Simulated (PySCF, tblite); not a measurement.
# CH₃F: changes of charge, electronic excitations, EPR parameters

What do calculations give for the changes of charge, electronic excitations, EPR parameters of CH₃F (`CF`)?

Computed with tblite 0.8.0 and PySCF 2.14.0 and routines of our own; the level stands in each step. Atoms count from 0.

**Experimental background.**

The species is fluoromethane, a symmetric top of C₃ᵥ symmetry, and most of the values are compiled ones from reference works. The compiled geometry has a C–F bond of 1.383 Å, a C–H bond of 1.100 Å and an H–C–H angle of 110.6° [6]; a rounded C–F length of 139 pm is also tabulated [10]. Hard X-ray diffraction on the fluid near and above its critical point gave a C–F distance of 1.416 ± 0.008 Å, independent of density [9]. This distance, called an equilibrium one in the source, comes from a Debye-equation fit with a separate displacement parameter [9]. It exceeds the compiled 1.383 Å by 0.033 Å, about four times its stated uncertainty, and is unusually long for this molecule, so it is a poor reference for the free-molecule geometry. The rotational constant B, perpendicular to the symmetry axis, is 25536.12 MHz [8]. An older microwave value of 0.851204 cm⁻¹ [7] is about 0.07% lower on conversion; the former is preferred because it matches the well-established ground-state constant.

The C–F stretch ν₃ of the isolated monomer lies at 1048.6 cm⁻¹ in the infrared [13]. An older compiled value puts the CH₃ deformation ν₂ at 1468 cm⁻¹ [14], but this figure is closer to the degenerate deformation ν₅, which lies slightly above ν₂, so the assignment is doubtful. The electric dipole moment is given as 6.19 × 10⁻³⁰ C m [1], 1.85 D [2] and 1.858 D [3], which agree to within 0.01 D. The mean static polarisability, from the dielectric constant, is 3.30 × 10⁻⁴⁰ C² m² J⁻¹ [1].

Photoelectron spectroscopy gives an adiabatic ionisation energy of 12.54 eV and a vertical one of 13.05 eV for the 2e orbital [4]; another compilation has 12.47 eV for the first ionisation energy [5]. The vertical value is the one to set beside a calculation at the fixed geometry of the neutral molecule. Core-level binding energies from X-ray photoelectron spectroscopy are 293.6 ± 0.2 eV for C 1s and 692.4 ± 0.2 eV for F 1s [11]. The proton affinity is 598.9 kJ/mol [12], and the C–F bond strength, for dissociation into CH₃ and F, is 460 kJ/mol [10]. Relative to a static calculation, anharmonicity lowers the C–F stretch by roughly 20–30 cm⁻¹, zero-point energy lowers the bond strength by roughly 25 kJ/mol, and the dielectric polarisability includes a positive vibrational part beyond the electronic one.

The compiled ¹H NMR shifts of the methyl protons are 4.26 ppm [18], 4.3 ppm [17] and 4.5 ppm [16], and the geminal ²J(H–H) coupling is −9.6 Hz [15]; these are suited only to coarse comparison.

Sources

[1] a printed reference work, on molecular polarisabilities and hyperpolarisabilities of small molecules
[2] a printed reference work, on gas-phase electric dipole moments of small molecules
[3] a printed reference work, on permittivity and dipole moments of gases
[4] a printed reference work, on ionization energies of small gas-phase molecules
[5] a printed reference work, on gas-phase proton affinities and ionisation energies
[6] a printed reference work, on calculated and experimental geometries of small molecules
[7] a printed reference work, on microwave rotational spectroscopy of symmetric top molecules
[8] a printed reference work, on rotational energy levels of symmetric rotor molecules
[9] "The structure of fluid trifluoromethane and methylfluoride" (2000, arXiv:cond-mat/0006157)
[10] a printed reference work, on naming, properties and preparation of alkyl halides
[11] a printed reference work, on core-level binding energies of small gas molecules
[12] a printed reference work, on gas-phase proton affinities of small molecules
[13] a printed reference work, on infrared predissociation spectroscopy of size-selected molecular clusters
[14] a printed reference work, on photoelectron spectra of fluoromethanes and halogenated ethane
[15] a printed reference work, on geminal proton coupling constants in NMR spectroscopy
[16] a printed reference work, on proton NMR chemical shifts of organic groups
[17] a printed reference work, on proton NMR shifts, units and azeotrope tables
[18] a printed reference work, on proton NMR chemical shifts and substituent effects

Compared below:

From a printed reference work, data compilation, for the gas of CH3F: ionisation energy 13.05 eV (vertical); ionisation energy 12.54 eV (adiabatic).

The runs below are set against these values where they give the same quantity.

### Step 1. The starting structure

5 atoms, charge 0, multiplicity 1; geometry from: start built from the parent or by distance geometry.

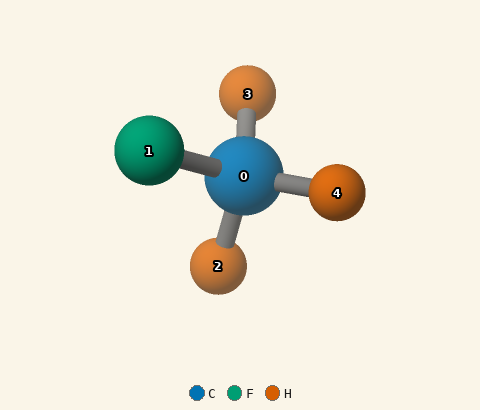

The starting geometry (carbon blue, fluorine teal, hydrogen orange).

### Step 2. Relaxing the molecule with GFN2-xTB

What the job is given:

```
{"job": {"kind": "relax", "xc": "GFN2-xTB", "basis": "xTB"}, "charge": 0, "multiplicity": 1}
C     -0.044800    -0.003800    -0.024800
F      1.296700    -0.156500    -0.130200
H     -0.316000    -0.176800     1.049800
H     -0.285700     1.068400    -0.321200
H     -0.633000    -0.725600    -0.608100
```

On the command line:

```bash
$ OMP_NUM_THREADS=1 python redox_run.py task.json out
```

This one command runs all jobs of the session in turn.

The program printed:

```text
step      E/eV     max force
  0    -228.30987    1.652
  1    -228.36415    0.607
  2    -228.38106    0.375
  3    -228.38720    0.295
  4    -228.39222    0.181
  5    -228.39412    0.140
  6    -228.39483    0.048
  7    -228.39493    0.036
  8    -228.39500    0.025
  9    -228.39504    0.017
 10    -228.39505    0.007
```

Relaxation path:

| step | energy from step 0 (eV) | largest force (eV/Å) |
| --- | --- | --- |
| 0 | 0.0000 | 1.6516 |
| 1 | -0.0543 | 0.6073 |
| 2 | -0.0712 | 0.3750 |
| 3 | -0.0773 | 0.2953 |
| 4 | -0.0824 | 0.1813 |
| 5 | -0.0842 | 0.1402 |
| 6 | -0.0850 | 0.0483 |
| 7 | -0.0851 | 0.0356 |
| 8 | -0.0851 | 0.0252 |
| 9 | -0.0852 | 0.0175 |
| 10 | -0.0852 | 0.0071 |

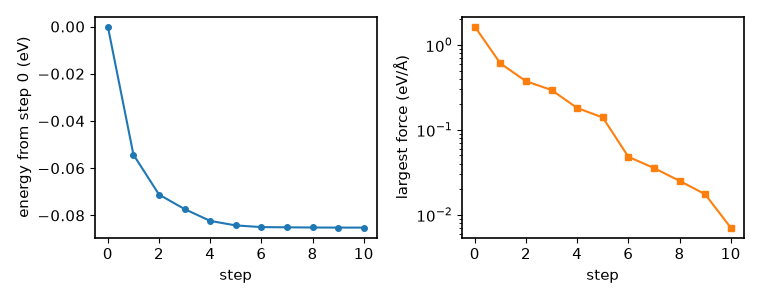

Energy and force, step by step.

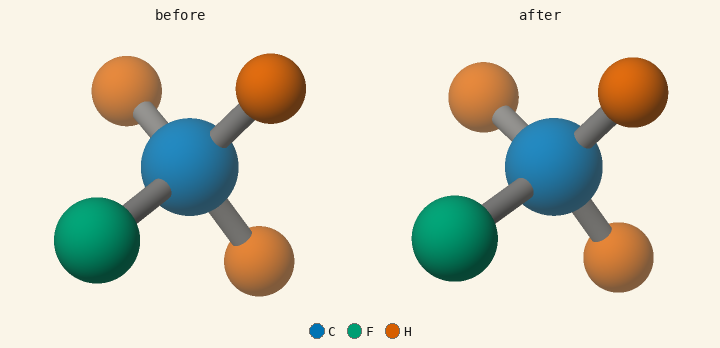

Before and after, at one scale.

Distances of close pairs at the start and the end, largest changes first:

| bond | before (Å) | after (Å) | change (Å) |
| --- | --- | --- | --- |
| C0–H3 | 1.138 | 1.091 | -0.048 |
| C0–H2 | 1.122 | 1.091 | -0.031 |
| C0–F1 | 1.354 | 1.364 | +0.010 |
| C0–H4 | 1.099 | 1.091 | -0.008 |

The next job starts from the end point, and lists it.

### Step 3. Harmonic vibrations with GFN2-xTB

What the job is given:

```
{"job": {"kind": "ir", "xc": "GFN2-xTB", "basis": "xTB"}, "charge": 0, "multiplicity": 1}
C     -0.065268     0.011107     0.000930
F      1.276653    -0.182344    -0.151124
H     -0.312643    -0.145413     1.051485
H     -0.296627     1.032212    -0.304243
H     -0.584871    -0.709857    -0.631419
```

The program printed:

```text
mode    cm-1     km/mol
  1    1059.6     78.05
  2    1132.7      1.98
  3    1132.8      1.99
  4    1386.8      0.09
  5    1448.5      5.94
  6    1448.7      5.92
  7    2999.1     22.88
  8    3005.3     21.76
  9    3006.3     21.76
ZPE 99.409  H(298)-E 109.569  G(298)-E 43.192 kJ/mol  S 222.63 J/(mol K)
```

The strongest bands and the atoms that carry them (share of the mass-weighted mode):

| cm⁻¹ | km/mol | atoms |
| --- | --- | --- |
| 1060 | 78.0 | C0 50 %, F1 44 % |
| 1133 | 2.0 | H3 46 %, C0 18 %, H2 16 %, H4 16 % |
| 1133 | 2.0 | H4 36 %, H2 36 %, C0 18 % |
| 1448 | 5.9 | H3 46 %, H2 37 %, H4 13 % |
| 1449 | 5.9 | H4 51 %, H2 26 %, H3 18 % |
| 2999 | 22.9 | H4 43 %, H2 28 %, H3 27 % |
| 3005 | 21.8 | H4 50 %, H2 24 %, H3 17 % |
| 3006 | 21.8 | H3 49 %, H2 42 % |

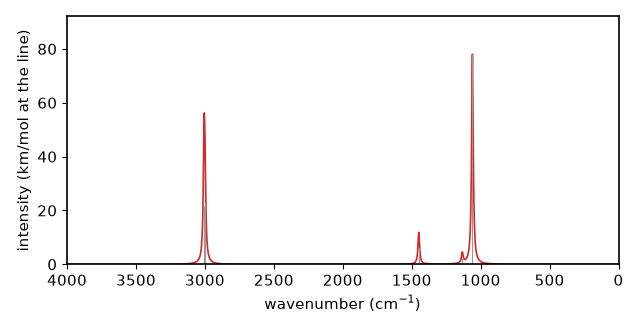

The infrared spectrum from these modes, unscaled. Lines are broadened to a width of 14 cm⁻¹ (Lorentzian).

### Step 4. Optimising the geometry at PBE0-D3(BJ)/def2-SVP

What the job is given:

```
{"job": {"xc": "PBE0", "basis": "def2-SVP", "d3": "d3bj", "grid": 1, "kind": "geom"}, "charge": 0, "multiplicity": 1}
C     -0.065268     0.011107     0.000930
F      1.276653    -0.182344    -0.151124
H     -0.312643    -0.145413     1.051485
H     -0.296627     1.032212    -0.304243
H     -0.584871    -0.709857    -0.631419
```

The program printed:

```text
step   0  E = -139.48339821  max force = 0.015124
step   1  E = -139.48421052  max force = 0.001483
step   2  E = -139.48421729  max force = 0.000078
optimisation converged
```

Run time: 1.1 s. Hardware: 1 thread of Arm Neoverse V2, shared host.

Step by step:

| step | energy from step 0 (eV) | largest force component (eV/Å) |
| --- | --- | --- |
| 0 | 0.0000 | 0.7777 |
| 1 | -0.0221 | 0.0763 |
| 2 | -0.0223 | 0.0040 |

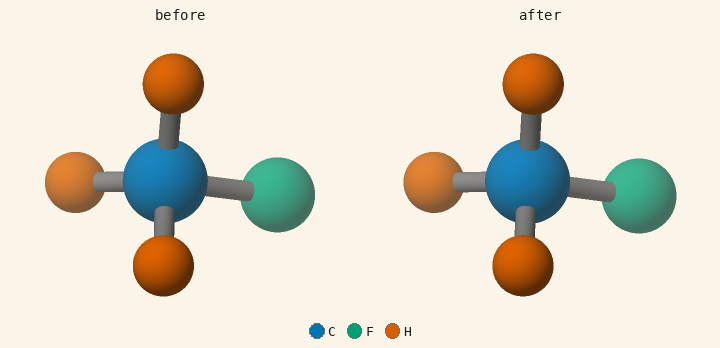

Before and after, at one scale.

Close pairs (by a distance rule), those that changed most:

| bond | before (Å) | after (Å) | change (Å) |
| --- | --- | --- | --- |
| C0–H3 | 1.091 | 1.103 | +0.012 |
| C0–H2 | 1.091 | 1.103 | +0.012 |
| C0–H4 | 1.091 | 1.103 | +0.012 |
| C0–F1 | 1.364 | 1.363 | -0.001 |

The final coordinates are the input of the step that follows.

| at the end point | value |
| --- | --- |
| point group (found at 0.08 Å tolerance) | C3v |
| rotational constants (GHz, main isotopes) | 155.7, 26.121, 26.121 |
| dipole moment (D) | 1.74 |

### Step 5. Harmonic vibrations (CH3F): PBE0-D3(BJ)/def2-SVP

What the job is given:

```
{"job": {"xc": "PBE0", "basis": "def2-SVP", "d3": "d3bj", "grid": 2, "kind": "hessian"}, "charge": 0, "multiplicity": 1}
C     -0.041434     0.007445    -0.001162
F      1.300098    -0.174092    -0.162074
H     -0.319931    -0.146490     1.054752
H     -0.322244     1.031524    -0.298881
H     -0.597693    -0.711297    -0.625802
```

The program printed:

```text
coarse grid: 4032 points
cycle   1  E = -139.4353058382  dE =  1.553e-03  |g| = 4.253e-01  |ddm| = 1.906e+00
cycle   2  E = -139.4151842290  dE =  2.012e-02  |g| = 5.647e-01  |ddm| = 6.611e-01
cycle   3  E = -139.4651781096  dE = -4.999e-02  |g| = 2.900e-02  |ddm| = 3.704e-01
cycle   4  E = -139.4653260689  dE = -1.480e-04  |g| = 1.018e-02  |ddm| = 2.584e-02
cycle   5  E = -139.4653510401  dE = -2.497e-05  |g| = 2.538e-03  |ddm| = 1.035e-02
cycle   6  E = -139.4653524209  dE = -1.381e-06  |g| = 8.661e-05  |ddm| = 2.017e-03
final grid: 38928 points
cycle   7  E = -139.4841724687  dE = -8.962e-06  |g| = 5.382e-03  |ddm| = 9.762e-03
cycle   8  E = -139.4841695796  dE =  2.889e-06  |g| = 6.822e-03  |ddm| = 8.086e-03
cycle   9  E = -139.4841787118  dE = -9.132e-06  |g| = 5.430e-04  |ddm| = 4.379e-03
cycle  10  E = -139.4841787677  dE = -5.589e-08  |g| = 7.865e-05  |ddm| = 4.799e-04
cycle  11  E = -139.4841787688  dE = -1.033e-09  |g| = 7.045e-06  |ddm| = 4.818e-05
cycle  12  E = -139.4841787688  dE = -8.811e-12  |g| = 6.269e-07  |ddm| = 6.248e-06
converged SCF energy = -139.4841787688

mode    cm-1
  1    1141.3
  2    1200.5
  3    1200.7
  4    1469.1
  5    1469.1
  6    1493.6
  7    3036.7
  8    3136.6
  9    3136.8
ZPE 103.384  H(298)-E 113.486  G(298)-E 47.152 kJ/mol  S 222.49 J/(mol K)
```

Wall time 5.8 s (1 thread of Arm Neoverse V2, shared host); peak memory 0.54 GiB.

Zero-point energy 103.38 kJ/mol (xTB gave 99.41).

### Step 6. Single point (CH₃F): wB97X-D3(BJ)/ma-def2-TZVP

Geometry: PBE0-D3(BJ)/def2-SVP.

What the job is given:

```
{"job": {"kind": "sp", "xc": "wB97X", "basis": "ma-def2-TZVP", "d3": "d3bj", "grid": 2}, "charge": 0, "multiplicity": 1}
C     -0.041434     0.007445    -0.001162
F      1.300098    -0.174092    -0.162074
H     -0.319931    -0.146490     1.054752
H     -0.322244     1.031524    -0.298881
H     -0.597693    -0.711297    -0.625802
```

The program printed:

```text
coarse grid: 4032 points
cycle   1  E = -139.7933032359  dE =  1.696e-02  |g| = 4.729e-01  |ddm| = 1.284e+00
cycle   2  E = -139.7927386625  dE =  5.646e-04  |g| = 5.313e-01  |ddm| = 4.253e-01
cycle   3  E = -139.8311223947  dE = -3.838e-02  |g| = 2.787e-02  |ddm| = 1.900e-01
cycle   4  E = -139.8312378278  dE = -1.154e-04  |g| = 8.761e-03  |ddm| = 1.713e-02
cycle   5  E = -139.8312538063  dE = -1.598e-05  |g| = 2.461e-03  |ddm| = 6.393e-03
cycle   6  E = -139.8312551909  dE = -1.385e-06  |g| = 2.712e-04  |ddm| = 1.822e-03
final grid: 38928 points
cycle   7  E = -139.8318808210  dE = -2.735e-05  |g| = 4.107e-03  |ddm| = 1.331e-02
cycle   8  E = -139.8318811534  dE = -3.325e-07  |g| = 3.804e-03  |ddm| = 3.056e-03
cycle   9  E = -139.8318829895  dE = -1.836e-06  |g| = 3.848e-04  |ddm| = 1.432e-03
cycle  10  E = -139.8318830106  dE = -2.117e-08  |g| = 1.139e-04  |ddm| = 2.238e-04
cycle  11  E = -139.8318830136  dE = -2.981e-09  |g| = 1.264e-05  |ddm| = 6.663e-05
converged SCF energy = -139.8318830136
```

Run time: 0.82 s. Hardware: 1 thread of Arm Neoverse V2, shared host.

### Step 7. Single point (CH₃F+ (doublet)): wB97X-D3(BJ)/ma-def2-TZVP

Geometry: PBE0-D3(BJ)/def2-SVP, that of another charge or spin state.

What the job is given:

```
{"job": {"kind": "sp", "xc": "wB97X", "basis": "ma-def2-TZVP", "d3": "d3bj", "grid": 2}, "charge": 1, "multiplicity": 2}
C     -0.041434     0.007445    -0.001162
F      1.300098    -0.174092    -0.162074
H     -0.319931    -0.146490     1.054752
H     -0.322244     1.031524    -0.298881
H     -0.597693    -0.711297    -0.625802
```

The program printed:

```text
final grid: 38928 points
cycle   1  E = -139.3056312901  dE = -1.401e-02  |g| = 4.041e-01  |ddm| = 3.258e-01
cycle   2  E = -139.2738348425  dE =  3.180e-02  |g| = 5.144e-01  |ddm| = 3.053e-01
cycle   3  E = -139.3491007612  dE = -7.527e-02  |g| = 3.694e-02  |ddm| = 1.836e-01
cycle   4  E = -139.3496945622  dE = -5.938e-04  |g| = 8.188e-03  |ddm| = 2.023e-02
cycle   5  E = -139.3497487395  dE = -5.418e-05  |g| = 4.214e-03  |ddm| = 7.174e-03
cycle   6  E = -139.3497696937  dE = -2.095e-05  |g| = 1.571e-03  |ddm| = 4.912e-03
cycle   7  E = -139.3497754536  dE = -5.760e-06  |g| = 6.397e-04  |ddm| = 3.199e-03
cycle   8  E = -139.3497761158  dE = -6.622e-07  |g| = 1.565e-04  |ddm| = 1.170e-03
cycle   9  E = -139.3497761525  dE = -3.673e-08  |g| = 3.588e-05  |ddm| = 2.886e-04
cycle  10  E = -139.3497761566  dE = -4.086e-09  |g| = 2.054e-05  |ddm| = 7.670e-05
converged SCF energy = -139.3497761566
```

It took 1.7 s on 1 thread of Arm Neoverse V2, shared host.

### Step 8. Optimising the geometry with GFN2-xTB

This step treats CH3F+ (doublet), labelled `C[F+]` (the label fixes atoms and charge, not where charge and spin sit).

What the job is given:

```
{"job": {"kind": "relax", "xc": "GFN2-xTB", "basis": "xTB"}, "charge": 1, "multiplicity": 2}
C     -0.025200     0.001300    -0.006400
F      1.289400    -0.165400    -0.185100
H     -0.302500    -0.154100     1.057900
H     -0.324700     1.046100    -0.319500
H     -0.600900    -0.715100    -0.614500
```

The program printed:

```text
step      E/eV     max force
  0    -211.63050    1.022
  1    -211.64897    0.322
  2    -211.65109    0.190
  3    -211.65308    0.176
  4    -211.65427    0.172
  5    -211.65602    0.161
  6    -211.65754    0.186
  7    -211.66190    0.398
  8    -211.66704    0.439
  9    -211.68002    0.472
 10    -211.68805    0.466
 11    -211.69217    0.167
 12    -211.69381    0.169
 13    -211.69583    0.221
 14    -211.69843    0.210
 15    -211.70009    0.124
 16    -211.70102    0.094
 17    -211.70154    0.090
 18    -211.70223    0.116
 19    -211.70285    0.102
 20    -211.70316    0.055
 21    -211.70324    0.018
 22    -211.70326    0.014
 23    -211.70327    0.014
 24    -211.70328    0.009
```

Along the way:

| step | energy from step 0 (eV) | largest force (eV/Å) |
| --- | --- | --- |
| 0 | 0.0000 | 1.0224 |
| 1 | -0.0185 | 0.3221 |
| 2 | -0.0206 | 0.1895 |
| 3 | -0.0226 | 0.1757 |
| 4 | -0.0238 | 0.1719 |
| 5 | -0.0255 | 0.1614 |
| 6 | -0.0270 | 0.1857 |
| 7 | -0.0314 | 0.3981 |
| 8 | -0.0365 | 0.4387 |
| 9 | -0.0495 | 0.4715 |
| 10 | -0.0575 | 0.4661 |
| 11 | -0.0617 | 0.1673 |
| 12 | -0.0633 | 0.1686 |
| 13 | -0.0653 | 0.2215 |
| 14 | -0.0679 | 0.2096 |
| 15 | -0.0696 | 0.1238 |
| 16 | -0.0705 | 0.0937 |
| 17 | -0.0710 | 0.0902 |
| 18 | -0.0717 | 0.1156 |
| 19 | -0.0724 | 0.1022 |
| 20 | -0.0727 | 0.0549 |
| 21 | -0.0727 | 0.0181 |
| 22 | -0.0728 | 0.0136 |
| 23 | -0.0728 | 0.0136 |
| 24 | -0.0728 | 0.0086 |

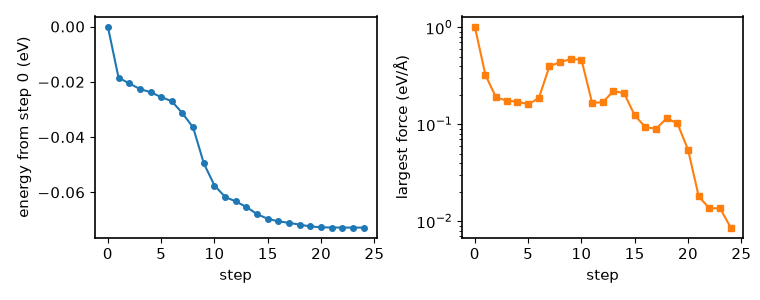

Energy and largest force along the relaxation.

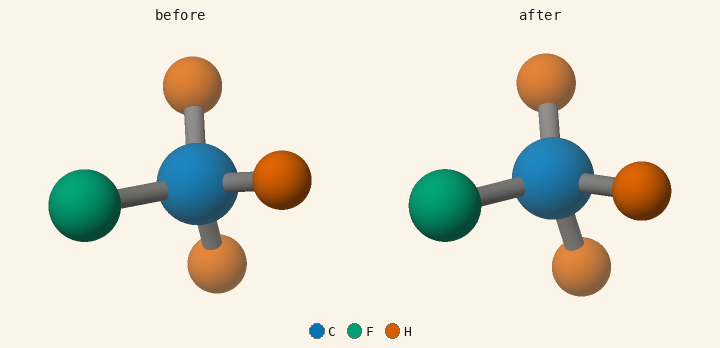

Before and after, at one scale.

Distances of close pairs at the start and the end, largest changes first:

| bond | before (Å) | after (Å) | change (Å) |
| --- | --- | --- | --- |
| C0–H4 | 1.102 | 1.137 | +0.035 |
| C0–H3 | 1.131 | 1.101 | -0.030 |
| C0–F1 | 1.337 | 1.308 | -0.029 |
| C0–H2 | 1.111 | 1.136 | +0.026 |

The next job starts from the end point, and lists it.

### Step 9. Infrared spectrum with GFN2-xTB

What the job is given:

```
{"job": {"kind": "ir", "xc": "GFN2-xTB", "basis": "xTB"}, "charge": 1, "multiplicity": 2}
C     -0.012577     0.073047    -0.034116
F      1.267212    -0.153560    -0.184647
H     -0.328266    -0.235649     1.012970
H     -0.286416     1.095226    -0.339090
H     -0.603914    -0.766269    -0.522654
```

The program printed:

```text
mode    cm-1     km/mol
  1     748.1    245.22
  2     882.5     29.25
  3    1020.2     25.84
  4    1130.6    167.66
  5    1185.9    120.27
  6    1313.1     23.22
  7    2415.8    328.77
  8    2585.0     90.06
  9    2909.0     55.09
ZPE 84.877  H(298)-E 95.415  G(298)-E 24.201 kJ/mol  S 238.85 J/(mol K)
```

Which atoms move in the most intense modes:

| cm⁻¹ | km/mol | atoms |
| --- | --- | --- |
| 748 | 245.2 | H3 54 %, H4 18 %, H2 18 % |
| 882 | 29.2 | H4 39 %, H2 38 %, C0 16 % |
| 1020 | 25.8 | H2 26 %, H4 26 %, C0 21 %, H3 20 % |
| 1131 | 167.7 | H2 44 %, H4 44 % |
| 1186 | 120.3 | F1 37 %, H3 26 %, C0 24 % |
| 2416 | 328.8 | H4 48 %, H2 45 % |
| 2585 | 90.1 | H2 49 %, H4 46 % |
| 2909 | 55.1 | H3 93 % |

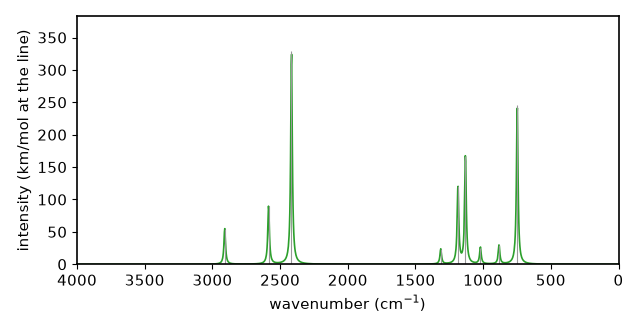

The infrared spectrum from these modes, unscaled. Lines are broadened to a width of 14 cm⁻¹ (Lorentzian).

### Step 10. Optimising the geometry at PBE0-D3(BJ)/def2-SVP

This step treats CH3F+ (doublet), labelled `C[F+]` (the label fixes atoms and charge, not where charge and spin sit).

What the job is given:

```
{"job": {"xc": "PBE0", "basis": "def2-SVP", "d3": "d3bj", "grid": 1, "kind": "geom"}, "charge": 1, "multiplicity": 2}
C     -0.012577     0.073047    -0.034116
F      1.267212    -0.153560    -0.184647
H     -0.328266    -0.235649     1.012970
H     -0.286416     1.095226    -0.339090
H     -0.603914    -0.766269    -0.522654
```

The program printed:

```text
step   0  E = -139.03084126  max force = 0.034314
step   1  E = -139.03602072  max force = 0.007991
step   2  E = -139.03678641  max force = 0.006049
step   3  E = -139.03693915  max force = 0.003445
step   4  E = -139.03697004  max force = 0.000885
step   5  E = -139.03697449  max force = 0.000233
optimisation converged
```

Wall time 3.1 s (1 thread of Arm Neoverse V2, shared host).

The steps of the relaxation:

| step | energy from step 0 (eV) | largest force component (eV/Å) |
| --- | --- | --- |
| 0 | 0.0000 | 1.7645 |
| 1 | -0.1409 | 0.4109 |
| 2 | -0.1618 | 0.3111 |
| 3 | -0.1659 | 0.1771 |
| 4 | -0.1668 | 0.0455 |
| 5 | -0.1669 | 0.0120 |

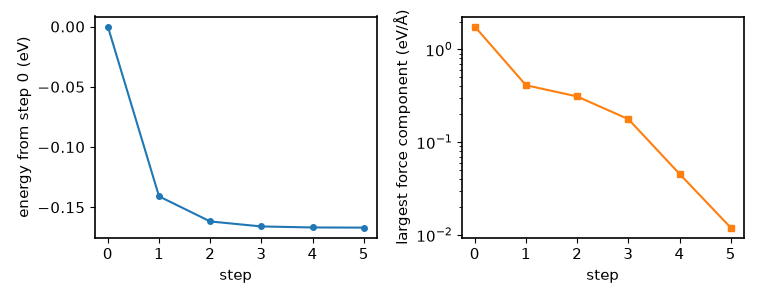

Energy and largest force along the relaxation.

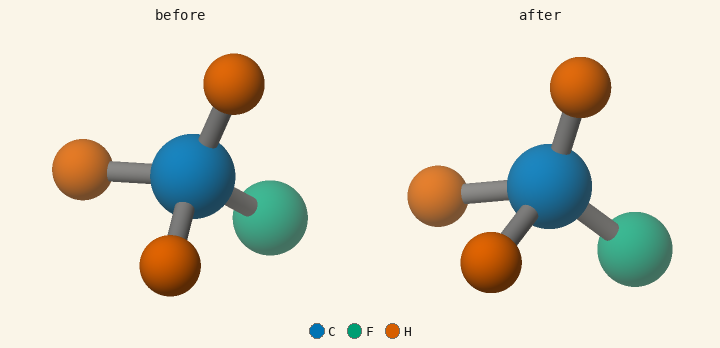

The geometry before (left) and after (right).

Distances of close pairs at the start and the end, largest changes first:

| bond | before (Å) | after (Å) | change (Å) |
| --- | --- | --- | --- |
| C0–H2 | 1.136 | 1.178 | +0.042 |
| C0–H4 | 1.137 | 1.177 | +0.040 |
| C0–F1 | 1.308 | 1.273 | -0.035 |
| C0–H3 | 1.101 | 1.100 | -0.001 |

The final coordinates are the input of the step that follows.

| at the end point | value |
| --- | --- |
| point group (found at 0.08 Å tolerance) | Cs |
| rotational constants (GHz, main isotopes) | 151.3, 29.466, 27.353 |
| ⟨S²⟩ | 0.753 |

(Part 1 of 2 ends here.)
